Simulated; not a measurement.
# An interface of Au on ZnSe, part 4 of 4

This session takes ZnSe and sets out to find the bulk's equilibrium cell, relax bulk Au, strain Au to the base's plane, then build the interface, and read its line-up and energy.

DFT PBE, scalar-relativistic, plane waves, PAW. Earlier steps stand in the parts before.

## Step 12: Single point of the strained film

input.yaml reads:

```yaml
crystal:
  lattice:
    - [4.0529619339, 0.0, -0.0064842648]
    - [0.0, 4.0529671209, 0.0]
    - [-2.0299106341, 0.0, 2.1707081225]
  atoms:
    - { symbol: Au, position: [0.0, 0.0, 0.0] }
    - { symbol: Au, position: [0.5, 0.5, 0.0] }
basis:
  ecutwfc: 420
kpoints:
  mp_grid: { grid: [9, 9, 16] }
hamiltonian:
  xc: pbe
scf:
  occupations: { method: gaussian, width: 0.1 }
output:
  forces: true
  stress: true
  eigenvalues: true
```

Command:

```bash
$ dft run input.yaml --threads 4 --pin off --max-ram 8192MiB --backend cpu --events-out ev --progress --plain --runs-dir out
```

Standard output, cut to the lines that bear on the results:

```text
Warning: RAYON_NUM_THREADS=4 ignored (pool sized by the plan → 4); use --threads N
[...]
Pseudopotentials: kind: paw
Pseudopotential: Au, paw, valence charge 19, recommended cutoff 420 eV (normal), Au.paw
Functional definition: PBE
[...]
Crystal: 2 atoms, lattice volume = 35.604 Å³
Basis set: ecut = 420 eV, 689 PW (Γ), exchange–correlation on 60×60×40 points (8 copies of the dense FFT grid, shifted against one another)
[...]
Entropy (-TS):   -0.003843 eV (-1.921 meV/atom)
Fermi energy:    19.445695 eV
[...]
--- Forces (eV/Å), atoms counted from 1 ---
  atom   1  Au     0.00000000     0.00000000    -0.00000000
  atom   2  Au     0.00000000     0.00000000     0.00000000
[...]
--- Stress (GPa, compression-positive) ---
        2.040204      -0.000000      -0.039095
       -0.000000       1.990738      -0.000000
       -0.039095      -0.000000      -0.042650
  P = ⅓ Tr σ = 1.3294 GPa (13.294 kbar)
--- Band table (eV; the first three rows and the last of 365) ---
[... band rows left out ...]
[...]
```

Run time: 5.9 s. Hardware: 4 threads of Arm Neoverse N1, shared host; peak memory 0.49 GiB.

## Step 13: The same system, input altered

input.yaml: that of step 12 with these lines changed.

```diff
@@ -16,5 +16,9 @@
   occupations: { method: gaussian, width: 0.1 }
+  max_iter: 80
 output:
   forces: true
+  eigenvalues: true
   stress: true
-  eigenvalues: true
+magnetization:
+  spin_polarized: true
+  initial_magnetization: 1
```

Command:

```bash
$ dft run input.yaml --threads 4 --pin off --max-ram 8192MiB --backend cpu --events-out ev --progress --plain --runs-dir out
```

Standard output, cut to the lines that bear on the results:

```text
Warning: RAYON_NUM_THREADS=4 ignored (pool sized by the plan → 4); use --threads N
[...]
Pseudopotentials: kind: paw
Pseudopotential: Au, paw, valence charge 19, recommended cutoff 420 eV (normal), Au.paw
Functional definition: PBE
[...]
Crystal: 2 atoms, lattice volume = 35.604 Å³
Basis set: ecut = 420 eV, 689 PW (Γ), exchange–correlation on 60×60×40 points (8 copies of the dense FFT grid, shifted against one another)
Bands: 24, of which v1, the nominal top of the filled ones, is band 19 counted from 1 (18 counted from 0)
Symmetry: 8 space group operations
[...]
WARN: the starting moments were not kept: the SCF closed with an absolute magnetisation of 1.9e-6 μB, where they sum to 1 μB in size (2 sites). That is at most 0.1 of that sum. Measured as dr2_m measures the in/out step, that magnetisation stands 6.3e-13 eV from none, at or under the [...]
Free energy (F): -26298.645788 eV
[...]
E sigma→0 (E₀):  -26298.643867 eV
Entropy (-TS):   -0.003843 eV (-1.921 meV/atom)
Fermi energy:    19.445703 eV
[...]
--- Forces (eV/Å), atoms counted from 1 ---
  atom   1  Au     0.00000000     0.00000000    -0.00000000
  atom   2  Au    -0.00000000    -0.00000000    -0.00000000
[...]
--- Stress (GPa, compression-positive) ---
        2.040205      -0.000000      -0.039091
       -0.000000       1.990734      -0.000000
       -0.039091      -0.000000      -0.042709
  P = ⅓ Tr σ = 1.3294 GPa (13.294 kbar)
--- Band table (eV; the first three rows and the last of 730) ---
[... band rows left out ...]
[...]
```

Run time: 20 s. Hardware: 4 threads of Arm Neoverse N1, shared host; peak memory 0.65 GiB.

## Step 14: Checking the result

The program finished normally, with warnings (seeded moment not kept). Its log warns: «the starting moments were not kept: the SCF closed with an absolute magnetisation of 1.9e-6 μB, where they sum to 1 μB in size (2 sites) ...»

The suspect setting: magnetization.spin_polarized is true; magnetization.initial_magnetization is 1. What could go wrong: unrealistic starting moment. The run ends with a total moment of 0.00 μB. No harm here: the energy lies within 1 meV an atom of the sound run's.

The way back: delete magnetization.spin_polarized and magnetization.initial_magnetization (the default then holds).

```csv
run,ending,energy change,pressure (GPa),gap (eV),force (eV/Å),cycles,time
step 12,converged,0,1.3,0.00,0.00,6,5.9 s
altered,converged,0.0 meV/atom,1.3,0.00,0.00,13,20 s
```

With the changed spin polarisation the energy stays within 0.5 meV/atom: no moment survives, so both runs end on the same non-magnetic state.

## Step 15: The interface cell

6 atoms of Au (100) lie on 10 atoms of ZnSe (100), repeated as a superlattice. The planes that meet are Zn and Au at one interface, Se and Au at the other. The film is shifted by (0, 0) of the plane's vectors.

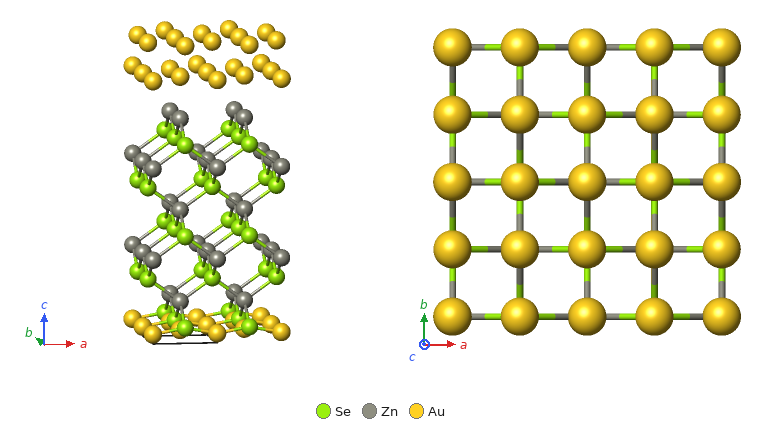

The stack as built, seen from the side (left, normal up) and from above (right); selenium green, zinc grey, gold amber. 2×2 surface cells are drawn, with atoms on the cell's edges repeated; the outline under the slab is one cell, and the vacuum is left out.

## Step 16: Relaxing the stack

input.yaml reads:

```yaml
crystal:
  lattice:
    - [4.0529671209, 0.0, 0.0]
    - [0.0, 4.0529671209, 0.0]
    - [0.0, 0.0, 20.2313778664]
  atoms:
    - { symbol: Se, position: [0.5, 0.0, 0.0247140854] }
    - { symbol: Zn, position: [-0.5, -0.5, 0.0955417016] }
    - { symbol: Se, position: [0.0, -0.5, 0.1663693179] }
    - { symbol: Zn, position: [-1.0, -1.0, 0.2371969341] }
    - { symbol: Se, position: [-0.5, -1.0, 0.3080245504] }
    - { symbol: Zn, position: [-1.5, -1.5, 0.3788521666] }
    - { symbol: Se, position: [-1.0, -1.5, 0.4496797828] }
    - { symbol: Zn, position: [-2.0, -2.0, 0.5205073991] }
    - { symbol: Se, position: [-1.5, -2.0, 0.5913350153] }
    - { symbol: Zn, position: [-2.5, -2.5, 0.6621626316] }
    - { symbol: Au, position: [-2.5, -2.5, 0.7926530024] }
    - { symbol: Au, position: [-2.0, -2.0, 0.7926530024] }
    - { symbol: Au, position: [-3.0017018027, -2.5, 0.8997864731] }
    - { symbol: Au, position: [-2.5017018027, -2.0, 0.8997864731] }
    - { symbol: Au, position: [-3.5034036053, -2.5, 1.0069199439] }
    - { symbol: Au, position: [-3.0034036054, -2.0, 1.0069199439] }
basis:
  ecutwfc: 420
kpoints:
  mp_grid: { grid: [9, 9, 2] }
hamiltonian:
  xc: pbe
scf:
  occupations: { method: gaussian, width: 0.1 }
output:
  forces: true
  stress: true
  eigenvalues: true
  populations: true
relax:
  adjacent_minimum: "off"
  f_tol: 0.02
  max_steps: 70
  cell: { fix: [a, b, gamma, alpha, beta], stress_tol: 0.15 }
```

Command:

```bash
$ dft run input.yaml --threads 4 --pin off --max-ram 8192MiB --backend cpu --events-out ev --progress --plain --runs-dir out
```

Standard output:

```text
Warning: RAYON_NUM_THREADS=4 ignored (pool sized by the plan → 4); use --threads N
Engine: dft, aarch64-unknown-linux-gnu
Pseudopotentials: kind: paw
Pseudopotential: Se, paw, valence charge 16, recommended cutoff 420 eV (normal), Se.paw
Pseudopotential: Zn, paw, valence charge 12, recommended cutoff 420 eV (normal), Zn.paw
Pseudopotential: Au, paw, valence charge 19, recommended cutoff 420 eV (normal), Au.paw
Functional definition: PBE
  parameter kappa = 0.804
  parameter beta = 0.06672455060314922
  exchange = pbe_x(kappa = kappa, mu = beta*pi^2/3)
  correlation = pbe_c(beta = beta)
Crystal: 16 atoms, lattice volume = 332.332 Å³
Basis set: ecut = 420 eV, 6515 PW (Γ), exchange–correlation on 60×60×288 points (8 copies of the dense FFT grid, shifted against one another)
Bands: 153, of which v1, the nominal top of the filled ones, is band 127 counted from 1 (126 counted from 0)
Symmetry: 2 space group operations
Space group: Pm (ITA 6), of the structure as read, at distance tolerance 6.9e-5 Å
k-points: 50 of 162 (time reversal used)
Non-local potential: Se, projectors of the file, l = 0: 2, l = 1: 2, l = 2: 3, l = 3: 1
Non-local potential: Zn, projectors of the file, l = 0: 2, l = 1: 2, l = 2: 3, l = 3: 1
Non-local potential: Au, projectors of the file, l = 0: 3, l = 1: 2, l = 2: 2, l = 3: 1
PAW form: soft (Blöchl's): semilocal exchange-correlation on the pseudo side does not see the compensation charge
PAW one-centre angular grid: Se, 590 points (default); XC on 64 Gauss nodes
PAW one-centre angular grid: Zn, 590 points (default); XC on 64 Gauss nodes
PAW one-centre angular grid: Au, 590 points (default); XC on 64 Gauss nodes
Initial density: superposition of atomic densities (neutral atoms: chi_scale 0, normalization atom), corrected by the library's trained network
Initial wavefunctions: pseudopotential atomic-orbital guess
Functional: x = pbe(κ = 0.804, μ = 0.2195149727645171), c = pbe(β = 0.06672455060314922)
SCF iter   1: F=—  HF=-122824.717408 eV  |F-HF|=—  |Δ(HF+E_count)|=         —  Δρ=6.41e-3  dr2=2.88e0  ethr=1.77e-3  ⟨swp⟩=5.2  Hψ=28633  notcnv=0  defer=355
preconditioner: auto → LDOS  [metal: Δε(μ)=0.026 eV  Ē_g=10.797 eV  σ=0.100 eV  W_gap=0.14  n_scr=104 (ndim 8)  ℏωp=25.4 eV  f_vac=0.132  D(μ)=2.68/eV (n_scr^D=6)  β→1.0]
SCF iter   2: F=—  HF=-122824.582497 eV  |F-HF|=—  |Δ(HF+E_count)|=   1.35e-1  Δρ=5.03e-3  dr2=3.67e-1  ethr=1.13e-3  ⟨swp⟩=2.0  Hψ=9705  notcnv=0  defer=949
SCF iter   3: F=—  HF=-122824.541949 eV  |F-HF|=—  |Δ(HF+E_count)|=   4.05e-2  Δρ=2.79e-3  dr2=4.98e-2  ethr=1.44e-4  ⟨swp⟩=2.0  Hψ=10917  notcnv=0  defer=949
SCF iter   4: F=—  HF=-122824.531651 eV  |F-HF|=—  |Δ(HF+E_count)|=   1.03e-2  Δρ=8.89e-4  dr2=6.85e-3  ethr=1.96e-5  ⟨swp⟩=2.0  Hψ=12091  notcnv=0  defer=832
SCF iter   5: F=—  HF=-122824.530630 eV  |F-HF|=—  |Δ(HF+E_count)|=   1.02e-3  Δρ=2.54e-4  dr2=3.38e-4  ethr=2.70e-6  ⟨swp⟩=2.0  Hψ=10381  notcnv=0  defer=824
SCF iter   6: F=—  HF=-122824.530584 eV  |F-HF|=—  |Δ(HF+E_count)|=   4.63e-5  Δρ=8.82e-5  dr2=4.80e-5  ethr=1.33e-7  ⟨swp⟩=2.0  Hψ=10326  notcnv=0  defer=824
SCF iter   7: F=—  HF=-122824.531239 eV  |F-HF|=—  |Δ(HF+E_count)|=   6.55e-4  Δρ=4.86e-5  dr2=1.17e-5  ethr=1.89e-8  ⟨swp⟩=2.0  Hψ=10284  notcnv=0  defer=824
SCF iter   8: F=—  HF=-122824.531238 eV  |F-HF|=—  |Δ(HF+E_count)|=   9.66e-7  Δρ=1.58e-5  dr2=1.51e-6  ethr=4.59e-9  ⟨swp⟩=2.0  Hψ=10293  notcnv=0  defer=824
SCF iter   9: F=—  HF=-122824.531238 eV  |F-HF|=—  |Δ(HF+E_count)|=   1.03e-7  Δρ=5.62e-6  dr2=1.63e-7  ethr=5.94e-10  ⟨swp⟩=2.0  Hψ=10309  notcnv=0  defer=824
SCF iter  10: F=-122824.531238 eV  HF=-122824.531238 eV  |F-HF|=1.45e-8  |Δ(HF+E_count)|=   1.30e-8  Δρ=2.95e-6  dr2=2.75e-8  ethr=3.94e-11  ⟨swp⟩=11.1  Hψ=37753  notcnv=0
SCF 1 converged in 10 iterations: F = -122824.531238 eV  dr2 = 2.75e-8
relax step   1: F+E_penalty+E_count = -122824.53123767 eV  Δ(F+E_penalty+E_count) = +0.000e0 eV  max|allowed force component| = 3.099e1 eV/Å  Δτ_max = 0.0000 Å  P = +28.330 GPa  Ω = 332.332 Å³  fix = [a, b, alpha, beta, gamma]  reactions: a +24.446, b +28.901 GPa; beta -0.021 GPa/rad  (10 SCF iters, dr2 threshold 1.00e-7 eV, accepted)
[... from here on, the SCF cycles and remarks between the steps are left out ...]
relax step   2: F+E_penalty+E_count = -122832.47636042 eV  Δ(F+E_penalty+E_count) = -7.945e0 eV  max|allowed force component| = 1.072e1 eV/Å  Δτ_max = 0.1956 Å  P = +18.137 GPa  Ω = 335.890 Å³  energy of the carried Pulay correction = -1.655e-3 eV  fix = [a, b, alpha, beta, gamma]  reactions: a +20.873, b +20.599 GPa; beta -0.130 GPa/rad  (7 SCF iters, dr2 threshold 1.60e-6 eV, accepted)
relax step   3: F+E_penalty+E_count = -122835.74099508 eV  Δ(F+E_penalty+E_count) = -3.265e0 eV  max|allowed force component| = 8.613e0 eV/Å  Δτ_max = 0.1950 Å  P = +12.959 GPa  Ω = 338.520 Å³  energy of the carried Pulay correction = -2.867e-3 eV  fix = [a, b, alpha, beta, gamma]  reactions: a +14.523, b +14.039 GPa; beta +0.161 GPa/rad  (7 SCF iters, dr2 threshold 1.60e-6 eV, accepted)
relax step   4: F+E_penalty+E_count = -122838.17140763 eV  Δ(F+E_penalty+E_count) = -2.430e0 eV  max|allowed force component| = 5.210e0 eV/Å  Δτ_max = 0.1950 Å  P = +8.693 GPa  Ω = 341.335 Å³  energy of the carried Pulay correction = -4.153e-3 eV  fix = [a, b, alpha, beta, gamma]  reactions: a +8.926, b +9.217 GPa; beta -0.430 GPa/rad  (8 SCF iters, dr2 threshold 1.60e-6 eV, accepted)
relax step   5: F+E_penalty+E_count = -122839.39647514 eV  Δ(F+E_penalty+E_count) = -1.225e0 eV  max|allowed force component| = 3.296e0 eV/Å  Δτ_max = 0.2000 Å  P = +4.105 GPa  Ω = 349.893 Å³  energy of the carried Pulay correction = -7.999e-3 eV  fix = [a, b, alpha, beta, gamma]  reactions: a +3.657, b +5.326 GPa; beta -0.196 GPa/rad  (9 SCF iters, dr2 threshold 1.60e-6 eV, accepted)
relax step   6: F+E_penalty+E_count = -122840.46159235 eV  Δ(F+E_penalty+E_count) = -1.065e0 eV  max|allowed force component| = 2.094e0 eV/Å  Δτ_max = 0.2000 Å  P = +2.116 GPa  Ω = 350.331 Å³  energy of the carried Pulay correction = -8.193e-3 eV  fix = [a, b, alpha, beta, gamma]  reactions: a +1.434, b +3.047 GPa; beta -0.107 GPa/rad  (8 SCF iters, dr2 threshold 1.60e-6 eV, accepted)
relax step   7: F+E_penalty+E_count = -122841.03701305 eV  Δ(F+E_penalty+E_count) = -5.754e-1 eV  max|allowed force component| = 1.188e0 eV/Å  Δτ_max = 0.1964 Å  P = +0.943 GPa  Ω = 351.152 Å³  energy of the carried Pulay correction = -8.556e-3 eV  fix = [a, b, alpha, beta, gamma]  reactions: a +0.434, b +1.118 GPa; beta -0.076 GPa/rad  (8 SCF iters, dr2 threshold 1.60e-6 eV, accepted)
relax step   8: F+E_penalty+E_count = -122841.35098935 eV  Δ(F+E_penalty+E_count) = -3.140e-1 eV  max|allowed force component| = 6.577e-1 eV/Å  Δτ_max = 0.2000 Å  P = -0.000 GPa  Ω = 354.852 Å³  energy of the carried Pulay correction = -1.018e-2 eV  fix = [a, b, alpha, beta, gamma]  reactions: a -0.000, b -0.451 GPa; beta +0.259 GPa/rad  (8 SCF iters, dr2 threshold 1.60e-6 eV, accepted)
relax step   9: F+E_penalty+E_count = -122841.46592446 eV  Δ(F+E_penalty+E_count) = -1.149e-1 eV  max|allowed force component| = 1.589e-1 eV/Å  Δτ_max = 0.2000 Å  P = -0.511 GPa  Ω = 357.009 Å³  energy of the carried Pulay correction = -1.112e-2 eV  fix = [a, b, alpha, beta, gamma]  reactions: a -0.352, b -1.062 GPa; beta +0.631 GPa/rad  (8 SCF iters, dr2 threshold 1.60e-6 eV, accepted)
relax step  10: F+E_penalty+E_count = -122841.52778107 eV  Δ(F+E_penalty+E_count) = -6.186e-2 eV  max|allowed force component| = 1.484e-1 eV/Å  Δτ_max = 0.2000 Å  P = -0.208 GPa  Ω = 355.213 Å³  energy of the carried Pulay correction = -1.034e-2 eV  fix = [a, b, alpha, beta, gamma]  reactions: a -0.111, b -0.807 GPa; beta +0.932 GPa/rad  (8 SCF iters, dr2 threshold 1.58e-6 eV, accepted)
relax step  11: F+E_penalty+E_count = -122841.59454746 eV  Δ(F+E_penalty+E_count) = -6.677e-2 eV  max|allowed force component| = 3.216e-1 eV/Å  Δτ_max = 0.1955 Å  P = -0.382 GPa  Ω = 354.298 Å³  energy of the carried Pulay correction = -9.941e-3 eV  fix = [a, b, alpha, beta, gamma]  reactions: a -0.229, b -1.041 GPa; beta +1.252 GPa/rad  (8 SCF iters, dr2 threshold 1.38e-6 eV, accepted)
relax step  12: F+E_penalty+E_count = -122841.67264655 eV  Δ(F+E_penalty+E_count) = -7.810e-2 eV  max|allowed force component| = 2.316e-1 eV/Å  Δτ_max = 0.1937 Å  P = -0.459 GPa  Ω = 352.677 Å³  energy of the carried Pulay correction = -9.229e-3 eV  fix = [a, b, alpha, beta, gamma]  reactions: a -0.388, b -1.118 GPa; beta +1.498 GPa/rad  (8 SCF iters, dr2 threshold 1.60e-6 eV, accepted)
relax step  13: F+E_penalty+E_count = -122841.73202043 eV  Δ(F+E_penalty+E_count) = -5.937e-2 eV  max|allowed force component| = 4.201e-1 eV/Å  Δτ_max = 0.1967 Å  P = -0.635 GPa  Ω = 352.537 Å³  energy of the carried Pulay correction = -9.168e-3 eV  fix = [a, b, alpha, beta, gamma]  reactions: a -0.564, b -1.062 GPa; beta +1.492 GPa/rad  (8 SCF iters, dr2 threshold 1.60e-6 eV, accepted)
relax step  14: F+E_penalty+E_count = -122841.86144951 eV  Δ(F+E_penalty+E_count) = -1.294e-1 eV  max|allowed force component| = 1.630e-1 eV/Å  Δτ_max = 0.2000 Å  P = -0.277 GPa  Ω = 351.035 Å³  energy of the carried Pulay correction = -8.505e-3 eV  fix = [a, b, alpha, beta, gamma]  reactions: a -0.094, b -0.775 GPa; beta +1.413 GPa/rad  (8 SCF iters, dr2 threshold 1.60e-6 eV, accepted)
relax step  15: F+E_penalty+E_count = -122841.90514362 eV  Δ(F+E_penalty+E_count) = -4.369e-2 eV  max|allowed force component| = 8.178e-2 eV/Å  Δτ_max = 0.1845 Å  P = -0.301 GPa  Ω = 351.096 Å³  energy of the carried Pulay correction = -8.532e-3 eV  fix = [a, b, alpha, beta, gamma]  reactions: a -0.011, b -0.913 GPa; beta +1.051 GPa/rad  (9 SCF iters, dr2 threshold 1.60e-6 eV, accepted)
Crystal: 16 atoms, lattice volume = 350.744 Å³
iter 1 solved again at ethr=6.53e-6 eV; its pass at ethr=3.10e-3 eV (dr2=1.66e-2 eV) is discarded
SCF iter   1: F=—  HF=-122841.911430 eV  |F-HF|=—  |Δ(HF+E_count)|=         —  Δρ=2.58e-3  dr2=1.66e-2  ethr=6.53e-6  ⟨swp⟩=2.1  Hψ=29244  notcnv=0
preconditioner: auto → LDOS  [metal: Δε(μ)=0.030 eV  Ē_g=10.078 eV  σ=0.100 eV  W_gap=0.17  n_scr=112 (ndim 8)  ℏωp=24.8 eV  f_vac=0.115  D(μ)=4.00/eV (n_scr^D=8)  β→1.0]
SCF iter   2: F=—  HF=-122841.908681 eV  |F-HF|=—  |Δ(HF+E_count)|=   2.75e-3  Δρ=1.14e-3  dr2=5.64e-3  ethr=6.53e-6  ⟨swp⟩=2.1  Hψ=13966  notcnv=0
SCF iter   3: F=—  HF=-122841.906442 eV  |F-HF|=—  |Δ(HF+E_count)|=   2.24e-3  Δρ=2.07e-4  dr2=2.14e-4  ethr=2.22e-6  ⟨swp⟩=2.0  Hψ=13012  notcnv=0
SCF iter   4: F=—  HF=-122841.906864 eV  |F-HF|=—  |Δ(HF+E_count)|=   4.22e-4  Δρ=1.67e-4  dr2=8.38e-5  ethr=8.44e-8  ⟨swp⟩=2.6  Hψ=11410  notcnv=0
SCF iter   5: F=—  HF=-122841.906834 eV  |F-HF|=—  |Δ(HF+E_count)|=   3.04e-5  Δρ=2.38e-5  dr2=8.50e-6  ethr=3.30e-8  ⟨swp⟩=2.1  Hψ=11199  notcnv=0
SCF iter   6: F=—  HF=-122841.906833 eV  |F-HF|=—  |Δ(HF+E_count)|=   6.04e-7  Δρ=1.23e-5  dr2=2.08e-6  ethr=3.35e-9  ⟨swp⟩=2.1  Hψ=11582  notcnv=0
Step cancelled. What follows is not a result of the run: it is the report of the last solve that finished, which converged after 9 SCF iterations.
Free energy (F): -122841.905144 eV
Harris-Foulkes:  -122841.905144 eV  (|F-HF|=1.10e-7)
Internal energy: -122841.885620 eV  (E = F + TS)
E sigma→0 (E₀):  -122841.895382 eV
Entropy (-TS):   -0.019524 eV (-1.220 meV/atom)
Fermi energy:    10.459150 eV
--- Per-component energies (eV) ---
  E_band       = -3844.661474
  E_kinetic    = 4870.217547
  E_local      = -56358.675085  (includes V_loc(G=0)·N_el)
  E_nonlocal   = 538.362504
  E_hartree    = 26282.186973
  E_xc         = -2569.653164
  E_vxc        = -2394.683778  (∫ρ·V_xc dr)
  E_paw        = -76939.013489  (= ΣΔE_a)
  E_vpaw       = -3064.253858  (= ΣTr[D̂ρ^β])
  E_aug_tail   = 0.006512  (compensation charges beyond the density's cutoff)
  E_ewald      = -18665.317419
  E_smearing   = -0.019524  (= −TS)
  E_closure    = 0.000000  (closes the sum)
  Σ components = -122841.905144   (vs F -122841.905144, Δ=0.00e0)
--- Forces (eV/Å), atoms counted from 1 ---
  atom   1  Se    -0.00553645    -0.00000000     0.02004222
  atom   2  Zn     0.03037866    -0.00000000     0.00398299
  atom   3  Se    -0.00636904    -0.00000000    -0.02866967
  atom   4  Zn     0.01605224    -0.00000000    -0.01323418
  atom   5  Se    -0.00284181    -0.00000000     0.04419453
  atom   6  Zn     0.00893376     0.00000000    -0.04493201
  atom   7  Se    -0.00126005    -0.00000000     0.05196576
  atom   8  Zn     0.00644924     0.00000000    -0.04600699
  atom   9  Se    -0.01512468    -0.00000000    -0.01682621
  atom  10  Zn     0.01368863     0.00000000     0.00913031
  atom  11  Au    -0.01231181     0.00000000     0.01190024
  atom  12  Au     0.00603592    -0.00000000    -0.00127591
  atom  13  Au    -0.02735823    -0.00000000     0.01000339
  atom  14  Au     0.00793371     0.00000000     0.02603425
  atom  15  Au     0.06331275     0.00000000    -0.02011369
  atom  16  Au    -0.08176730     0.00000000    -0.00696980
  max |Σ_I F_I| component: 7.75e-4 eV/Å
--- Stress (GPa, compression-positive) ---
       -0.082083      -0.000000      -1.050947
       -0.000000      -0.983817      -0.000000
       -1.050946      -0.000000      -0.048872
  P = ⅓ Tr σ = -0.3716 GPa (-3.716 kbar)
--- Band table (eV; the first three rows and the last of 50) ---
  k-point 0: bands = ["-94.9547", "-94.9295", "-94.8197", "-94.8083", "-94.7443", "-94.4296", "-46.4716", "-46.4686", "-46.3965", "-46.3532", "-46.3442", "-46.3357", "-46.3282", "-46.3053", "-46.2987", "-46.2561", "-46.2456", "-46.2127", "-46.1998", "-46.1841", "-46.1178", "-45.9091", "-45.8955", "-45.8596", "-37.2257", "-37.2250", "-37.2195", "-37.2073", "-37.2042", "-37.0907", "-37.0902", "-37.0829", "-37.0823", "-37.0812", "-36.9723", "-36.9717", "-36.9664", "-36.9648", "-36.9647", "-36.9259", "-36.9175", "-36.8841", "-36.8837", "-36.8742", "-36.8721", "-36.8714", "-36.8623", "-36.8075", "-36.8003", "-3.2318", "-2.9957", "-2.7565", "-2.5026", "-2.2236", "1.7370", "2.9535", "3.1338", "3.1791", "3.2611", "3.2927", "3.3270", "3.3475", "3.3782", "3.3993", "3.4444", "3.4459", "3.4491", "3.5137", "3.5354", "3.5584", "3.5625", "3.5905", "3.6478", "3.6926", "3.6997", "3.7199", "3.7441", "3.7623", "3.8057", "3.8757", "3.9279", "4.0388", "4.2456", "4.3379", "4.3608", "4.6295", "4.6368", "4.8199", "4.8847", "5.3062", "5.3527", "5.6262", "5.8154", "5.9247", "6.2679", "6.4038", "6.6794", "6.8621", "7.0959", "7.2878", "7.3050", "7.3540", "7.4286", "7.5431", "7.6532", "7.8387", "7.8444", "7.8456", "7.8980", "7.9723", "8.1712", "8.3031", "8.3086", "8.3434", "8.3446", "8.4914", "8.7521", "8.9207", "8.9449", "9.0754", "9.2262", "9.2785", "9.3593", "9.4265", "9.5768", "9.7240", "10.1645", "11.6905", "12.0319", "12.7574", "13.0025", "13.0046", "13.2146", "13.4154", "13.5044", "13.6006", "14.0480", "14.5378", "15.0740", "15.1678", "15.2871", "15.6498", "15.9096", "16.0756", "16.2008", "16.4047", "16.7691", "16.7769", "17.1216", "17.9398", "18.0389", "18.2729", "18.4103"]
[... 3 lines left out ...]
End of that report.
Error: SIGTERM received: cancelled by the caller after 6 completed SCF iterations
```

Wall time 56 min (4 threads of Arm Neoverse N1, shared host).

The run hit its time limit, so its numbers aren't used.

## Step 17: Summary of results

This closing draws on all 4 parts. Changes of volume or cell count from the first structure of part 1.

| quantity | value |
| --- | --- |
| bulk: relaxed cell (conventional) | a = 5.732 Å, b = 5.732 Å, c = 5.732 Å, α = 90.00°, β = 90.00°, γ = 90.00° |
| bulk: space group (0.01 Å) | F-43m (No. 216) |
| bulk: volume | 23.54 Å³/atom |
| bulk: formation energy (elements from runs with the same settings, not shown) | -0.71 eV/atom |
| strain of the film in the plane (xx, yy) | -2.5 %, -2.5 % |
| strain energy of the film | 7 meV/atom |

**Reading.** The bulk's relaxed volume is 3.6 % larger than at the start. A measured lattice constant a of ZnSe is 5.6685 Å (300 K; a printed reference work, data compilation); the calculated 5.732 Å misses it by +1.1 %. That is the cell relaxed with PBE, without thermal expansion or zero-point motion. Spin-orbit coupling is left out, which matters for the bands of Au.
